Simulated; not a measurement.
# YbSe (Fm-3m): from the first guess to the electronic structure, part 2 of 2

Task: find the zero-pressure cell of YbSe (Fm-3m) and describe its electrons.

DFT PBE+U (U_eff = 6 eV on Yb 4f), scalar-relativistic, plane waves, PAW.

## 6. Bands and density of states at the final cell

File input.yaml:

```yaml
crystal:
  lattice:
    - [0.0, 2.9838348263, 2.9838348263]
    - [2.9838348263, 0.0, 2.9838348263]
    - [2.9838348263, 2.9838348263, 0.0]
  atoms:
    - { symbol: Yb, position: [0.0, 0.0, 0.0] }
    - { symbol: Se, position: [0.5, 0.5, 0.5] }
basis:
  ecutwfc: 420
  ecutrho_ratio: 4
kpoints:
  mp_grid: { grid: [10, 10, 10] }
  band_path:
    path:
      - [[0.0, 0.0, 0.0], [0.5, 0.0, 0.5], [0.625, 0.25, 0.625]]
      - [[0.375, 0.375, 0.75], [0.0, 0.0, 0.0], [0.5, 0.5, 0.5], [0.5, 0.25, 0.75], [0.5, 0.0, 0.5]]
    npoints: 14
hamiltonian:
  xc: pbe
  hubbard: { sites: [{ species: Yb, l: f, u_eff: 6.0 }] }
scf:
  occupations: { method: gaussian, width: 0.05 }
  n_extra_bands: 12
output:
  forces: true
  stress: true
  eigenvalues: true
  populations: true
  hubbard: { sites: [{ species: Yb, l: f }] }
  dos: { projected: true, de: 0.02, nscf_kmesh: { grid: [15, 15, 15] } }
  bader: true
```

On the command line:

```bash
> dft run input.yaml --threads 2 --pin off --max-ram 5120MiB --backend cpu --events-out ev --progress --plain --runs-dir out
```

Standard output:

```text
Warning: RAYON_NUM_THREADS=2 ignored (pool sized by the plan → 2); use --threads N
Yb: projections on atomic orbitals take those of the free atom [Kr 4d10] 4f14 5s2 5p6 5d0 6s2, of charge +0.00 (hamiltonian.pseudopotentials.projection_atoms); the dataset's partial waves leave at most 1.5e-4 of an orbital's norm unspanned inside its sphere
Se: projections on atomic orbitals take those of the free atom [Ar] 3d10 4s2 4p4, of charge +0.00 (hamiltonian.pseudopotentials.projection_atoms); the dataset's partial waves leave at most 2.3e-6 of an orbital's norm unspanned inside its sphere
scf.n_extra_bands = 12 over 20 filled bands (N_el = 40.0): the run solves 32 bands
Engine: dft, aarch64-unknown-linux-gnu
Pseudopotentials: kind: paw
Pseudopotential: Yb, paw, valence charge 24, recommended cutoff 420 eV (normal), Yb.paw
Pseudopotential: Se, paw, valence charge 16, recommended cutoff 420 eV (normal), Se.paw
Functional definition: PBE
  parameter kappa = 0.804
  parameter beta = 0.06672455060314922
  exchange = pbe_x(kappa = kappa, mu = beta*pi^2/3)
  correlation = pbe_c(beta = beta)
Crystal: 2 atoms, lattice volume = 53.132 Å³
Basis set: ecut = 420 eV, 1037 PW (Γ), exchange–correlation on 60×60×60 points (8 copies of the dense FFT grid, shifted against one another)
Bands: 32, of which v1, the nominal top of the filled ones, is band 20 counted from 1 (19 counted from 0)
Symmetry: 48 space group operations
Space group: Fm-3m (ITA 225), of the structure as read, at distance tolerance 3.8e-5 Å
k-points: 47 of 1000
Non-local potential: Yb, projectors of the file, l = 0: 3, l = 1: 2, l = 2: 2, l = 3: 3
Non-local potential: Se, projectors of the file, l = 0: 2, l = 1: 2, l = 2: 3, l = 3: 1
PAW form: soft (Blöchl's): semilocal exchange-correlation on the pseudo side does not see the compensation charge
PAW one-centre angular grid: Yb, 590 points (default); XC on 64 Gauss nodes
PAW one-centre angular grid: Se, 590 points (default); XC on 64 Gauss nodes
Initial density: superposition of atomic densities (chi_scale 0.1, normalization cell)
Initial wavefunctions: pseudopotential atomic-orbital guess
Functional: x = pbe(κ = 0.804, μ = 0.2195149727645171), c = pbe(β = 0.06672455060314922)
iter 1 solved again at ethr=2.93e-3 eV; its pass at ethr=3.10e-3 eV (dr2=1.17e0 eV) is discarded
SCF iter   1: F=—  HF=-19267.990172 eV  |F-HF|=—  |Δ(HF+E_count)|=         —  Δρ=4.73e-2  dr2=1.17e0  ethr=2.93e-3  ⟨swp⟩=1.1  Hψ=8684  notcnv=0
preconditioner: auto → none  [insulator: Δε(μ)=1.942 eV  Ē_g=15.937 eV  σ=0.050 eV  W_gap=1.00  n_scr=14 (ndim 8)  ℏωp=27.0 eV  f_vac=0.000  D(μ)=0.00/eV (n_scr^D=0)  ε∞_Penn≈3.9]
SCF iter   2: F=—  HF=-19267.989941 eV  |F-HF|=—  |Δ(HF+E_count)|=   2.31e-4  Δρ=3.69e-2  dr2=5.45e-1  ethr=2.92e-3  ⟨swp⟩=3.7  Hψ=3707  notcnv=0
SCF iter   3: F=—  HF=-19267.740554 eV  |F-HF|=—  |Δ(HF+E_count)|=   2.49e-1  Δρ=1.88e-2  dr2=1.65e-1  ethr=1.36e-3  ⟨swp⟩=3.0  Hψ=3603  notcnv=0  defer=207
SCF iter   4: F=—  HF=-19267.719305 eV  |F-HF|=—  |Δ(HF+E_count)|=   2.12e-2  Δρ=6.13e-3  dr2=1.89e-2  ethr=4.12e-4  ⟨swp⟩=3.0  Hψ=3020  notcnv=0  defer=208
SCF iter   5: F=—  HF=-19267.723228 eV  |F-HF|=—  |Δ(HF+E_count)|=   3.92e-3  Δρ=1.21e-3  dr2=5.42e-4  ethr=4.72e-5  ⟨swp⟩=2.0  Hψ=2502  notcnv=0  defer=208
SCF iter   6: F=—  HF=-19267.723158 eV  |F-HF|=—  |Δ(HF+E_count)|=   6.99e-5  Δρ=3.13e-4  dr2=3.19e-5  ethr=1.36e-6  ⟨swp⟩=2.3  Hψ=2249  notcnv=0  defer=208
SCF iter   7: F=—  HF=-19267.723195 eV  |F-HF|=—  |Δ(HF+E_count)|=   3.68e-5  Δρ=1.07e-4  dr2=4.06e-6  ethr=7.99e-8  ⟨swp⟩=2.4  Hψ=2149  notcnv=0  defer=208
SCF iter   8: F=-19267.723195 eV  HF=-19267.723195 eV  |F-HF|=1.66e-8  |Δ(HF+E_count)|=   3.26e-7  Δρ=7.11e-6  dr2=2.81e-8  ethr=2.50e-10  ⟨swp⟩=11.1  Hψ=10665  notcnv=0
SCF 1 converged in 8 iterations: F = -19267.723195 eV  dr2 = 2.81e-8
NSCF: frozen V_eff on 86 k-points
NSCF: frozen V_eff on 120 k-points
SCF converged after 8 iterations
Free energy (F): -19267.723195 eV
Harris-Foulkes:  -19267.723195 eV  (|F-HF|=1.66e-8)
Internal energy: -19267.723195 eV  (E = F + TS)
E sigma→0 (E₀):  -19267.723195 eV
Fermi energy:    11.081386 eV
--- Per-component energies (eV) ---
  E_band       = -329.536191
  E_kinetic    = 471.911855
  E_local      = -8360.972489  (includes V_loc(G=0)·N_el)
  E_nonlocal   = -31.883308
  E_hartree    = 3805.850639
  E_xc         = -267.454998
  E_vxc        = -301.535039  (∫ρ·V_xc dr)
  E_hubbard    = 0.102750  (on-site DFT+U / exact-exchange correction)
  E_vhub       = -41.691613  (the Hubbard potential's part of the band-sum identity)
  E_paw        = -9273.351075  (= ΣΔE_a)
  E_vpaw       = 322.949483  (= ΣTr[D̂ρ^β])
  E_aug_tail   = -0.000618  (compensation charges beyond the density's cutoff)
  E_ewald      = -5611.925952
  E_smearing   = -0.000000  (= −TS)
  E_closure    = -0.000000  (closes the sum)
  Σ components = -19267.723195   (vs F -19267.723195, Δ=0.00e0)
--- Forces (eV/Å), atoms counted from 1 ---
  atom   1  Yb    -0.00000000     0.00000000    -0.00000000
  atom   2  Se     0.00000000     0.00000000     0.00000000
  max |Σ_I F_I| component: 2.43e-30 eV/Å
--- Stress (GPa, compression-positive) ---
       -0.020657      -0.000000      -0.000000
        0.000000      -0.020657      -0.000000
       -0.000000       0.000000      -0.020657
  P = ⅓ Tr σ = -0.0207 GPa (-0.207 kbar)
--- Band table (eV; the first three rows and the last of 47) ---
  k-point 0: bands = ["-39.0202", "-36.2031", "-36.2031", "-36.1975", "-36.1975", "-36.1975", "-11.5526", "-11.5526", "-11.5526", "-2.1631", "8.8922", "8.8922", "8.8922", "9.5652", "9.6745", "9.6745", "9.6745", "10.4881", "10.4881", "10.4881", "12.4138", "13.7057", "13.7057", "13.7057", "14.6378", "14.6378", "19.2787", "25.2095", "25.2095", "25.2095", "25.2452", "25.2452"]
  k-point 1: bands = ["-39.0199", "-36.2031", "-36.2031", "-36.1975", "-36.1975", "-36.1975", "-11.5670", "-11.5536", "-11.5536", "-2.0946", "8.6025", "8.8568", "8.8568", "9.5702", "9.6662", "9.6662", "9.6748", "10.1472", "10.3306", "10.3306", "12.9523", "13.8843", "13.8910", "13.8910", "14.9731", "14.9731", "19.7060", "23.3137", "24.0966", "24.0966", "25.7422", "25.7422"]
  k-point 2: bands = ["-39.0192", "-36.2031", "-36.2031", "-36.1975", "-36.1975", "-36.1975", "-11.6043", "-11.5562", "-11.5562", "-1.9097", "7.8344", "8.7466", "8.7466", "9.5810", "9.6453", "9.6453", "9.6756", "9.8477", "10.0302", "10.0302", "13.3864", "14.3730", "14.3730", "14.8477", "15.8554", "15.8554", "20.5541", "21.7161", "22.6166", "22.6166", "25.5820", "25.5820"]
  k-point 46: bands = ["-39.0168", "-36.2031", "-36.2027", "-36.1975", "-36.1974", "-36.1973", "-11.6387", "-11.6188", "-11.6031", "-1.4802", "7.6864", "7.8169", "8.0168", "9.6174", "9.6327", "9.6334", "9.6580", "9.6596", "9.6732", "9.7648", "13.6953", "14.9240", "15.3496", "16.8388", "17.5544", "18.2880", "20.2934", "20.6920", "21.1449", "23.8972", "24.0765", "24.5852"]
Occupation matrices written to <dir>
--- Löwdin populations: 2 sites ---
  site symbol       q [e]
     0     Yb     23.7800
     1     Se     16.1856
  spilling = 0.000860 (of n_electrons = 40.000000)
--- Bader charges: 2 sites ---
  site symbol  charge [e]  shift [e]
     0     Yb      1.3980     0.0000
     1     Se     -1.3980     0.0000
  estimated error of the sums over rays = 3.1e-4 e
--- Occupation matrices: 1 shell (run DFT+U table (all-electron-ortho-atomic); ε = 9.47e-4) ---
  Yb0 f_4F: site group Oh (m-3m)
  Yb0 f_4F -      Tr n = 6.9828  λ = 0.997 0.997 0.997 0.998 0.998 0.998 0.998  [3× z3 0.33 (T1u 1.00) T1u(1.00) | 4× z(x2-y2) 0.25 (T2u 0.75) T2u(0.75)]
  Tr n, λ and their labels are of the run-group-symmetrised matrices; stabiliser: 96 of 96 elements of G0×{1,Θ} (closed), max defect 5.7e-15 at τ = 2.0e-4
```

It took 13 s on 2 threads of Arm Neoverse V1, shared host; peak memory 0.43 GiB.

In short: volume 26.566 Å³/atom, pressure -0.02 GPa, mesh gap 1.19 eV.

From the band file, the three levels under and over the Fermi level at the path's corners (eV, zero at the valence-band top):

```tsv
point	filled	empty
Γ	0.00 0.00 0.00	1.93 3.22 3.22
X	-0.83 -0.47 -0.47	1.19 3.51 5.35
U	-0.83 -0.82 -0.67	2.60 4.99 5.99
K	-0.83 -0.82 -0.67	2.60 4.99 5.99
L	-0.84 -0.81 -0.81	3.98 5.56 5.98
W	-0.83 -0.82 -0.74	4.02 4.02 4.49
```

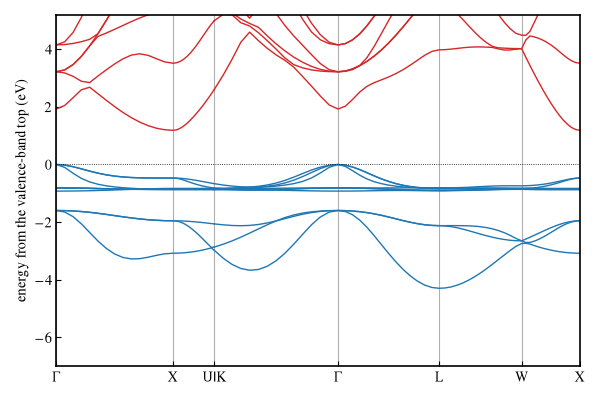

Bands along the path; filled bands blue, empty bands red. Levels are joined in order of energy over 14 intervals a leg, so crossings can look like kinks. Deeper bands lie below the window.

The density of states, summed over windows 1 eV wide (valence-band top at zero):

```tsv
from	to	total	Yb 4f	Se 4p	Yb 5d
-7	-6	0.00	0.00	0.00	0.00
-6	-5	0.00	0.00	0.00	0.00
-5	-4	0.14	0.00	0.08	0.04
-4	-3	1.67	0.03	1.11	0.30
-3	-2	3.27	0.25	2.38	0.55
-2	-1	0.92	0.25	0.57	0.09
-1	0	14.00	13.43	0.41	0.13
0	1	0.00	0.00	0.00	0.00
1	2	0.17	0.00	0.01	0.16
2	3	0.72	0.01	0.05	0.54
3	4	1.53	0.01	0.10	0.99
4	5	2.09	0.00	0.14	1.24
```

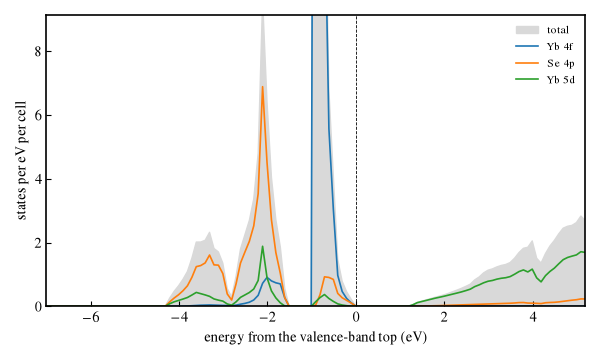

Total and projected density of states, in bins of 0.1 eV; the range shown is -7 to 5.18652 eV. The tallest peak, 66 states per eV at -0.8 eV, runs off the scale.

The projection uses the shells of the potentials' files: it has no valence p orbitals on Yb, so such weight is missing from the shares.

The shells' filling, with natural orbitals sorted by occupation:

```tsv
shell	channel	electrons	over 0.8	0.2 to 0.8	under 0.2
Yb 4f (atom 1)	each spin	6.98	7	0	0
```

## 7. Results

This closing draws on all 2 parts. Changes of volume or cell count from the first structure of part 1.

```
         quantity                                                                      value
      space group                                                            Fm-3m (No. 225)
conventional cell  a = 5.968 Å, b = 5.968 Å, c = 5.968 Å, α = 90.00°, β = 90.00°, γ = 90.00°
           volume                                                             26.566 Å³/atom
         pressure                                                                  -0.02 GPa
              gap                                              1.19 eV on the path, indirect
    Bader charges                                                       Yb +1.40; Se -1.40 e
```

**Reading.** Over the 3 runs shown the cell moved from 25.24 to 26.57 Å³/atom, a change of +5.2 %, where the pressure is zero within 0.02 GPa. The gap on the path is indirect, 1.19 eV, with the valence top at Γ and the conduction bottom at X; the top 0.5 eV of the valence band is led by Yb 4f (61 % of the projected weight, then Se 4p with 33 %), the lowest 1.5 eV of the conduction band by Yb 5d (86 % of the projected weight). Yb gives up the most charge, +1.40 e by Bader's partition. A measured lattice constant a of YbSe is 5.934 Å (a printed reference work, data compilation, original work of 1974); the calculated 5.968 Å misses it by +0.6 %. The calculation is for 0 K without zero-point motion. Spin–orbit coupling is left out, though the cell holds Yb; it splits the 4f levels.
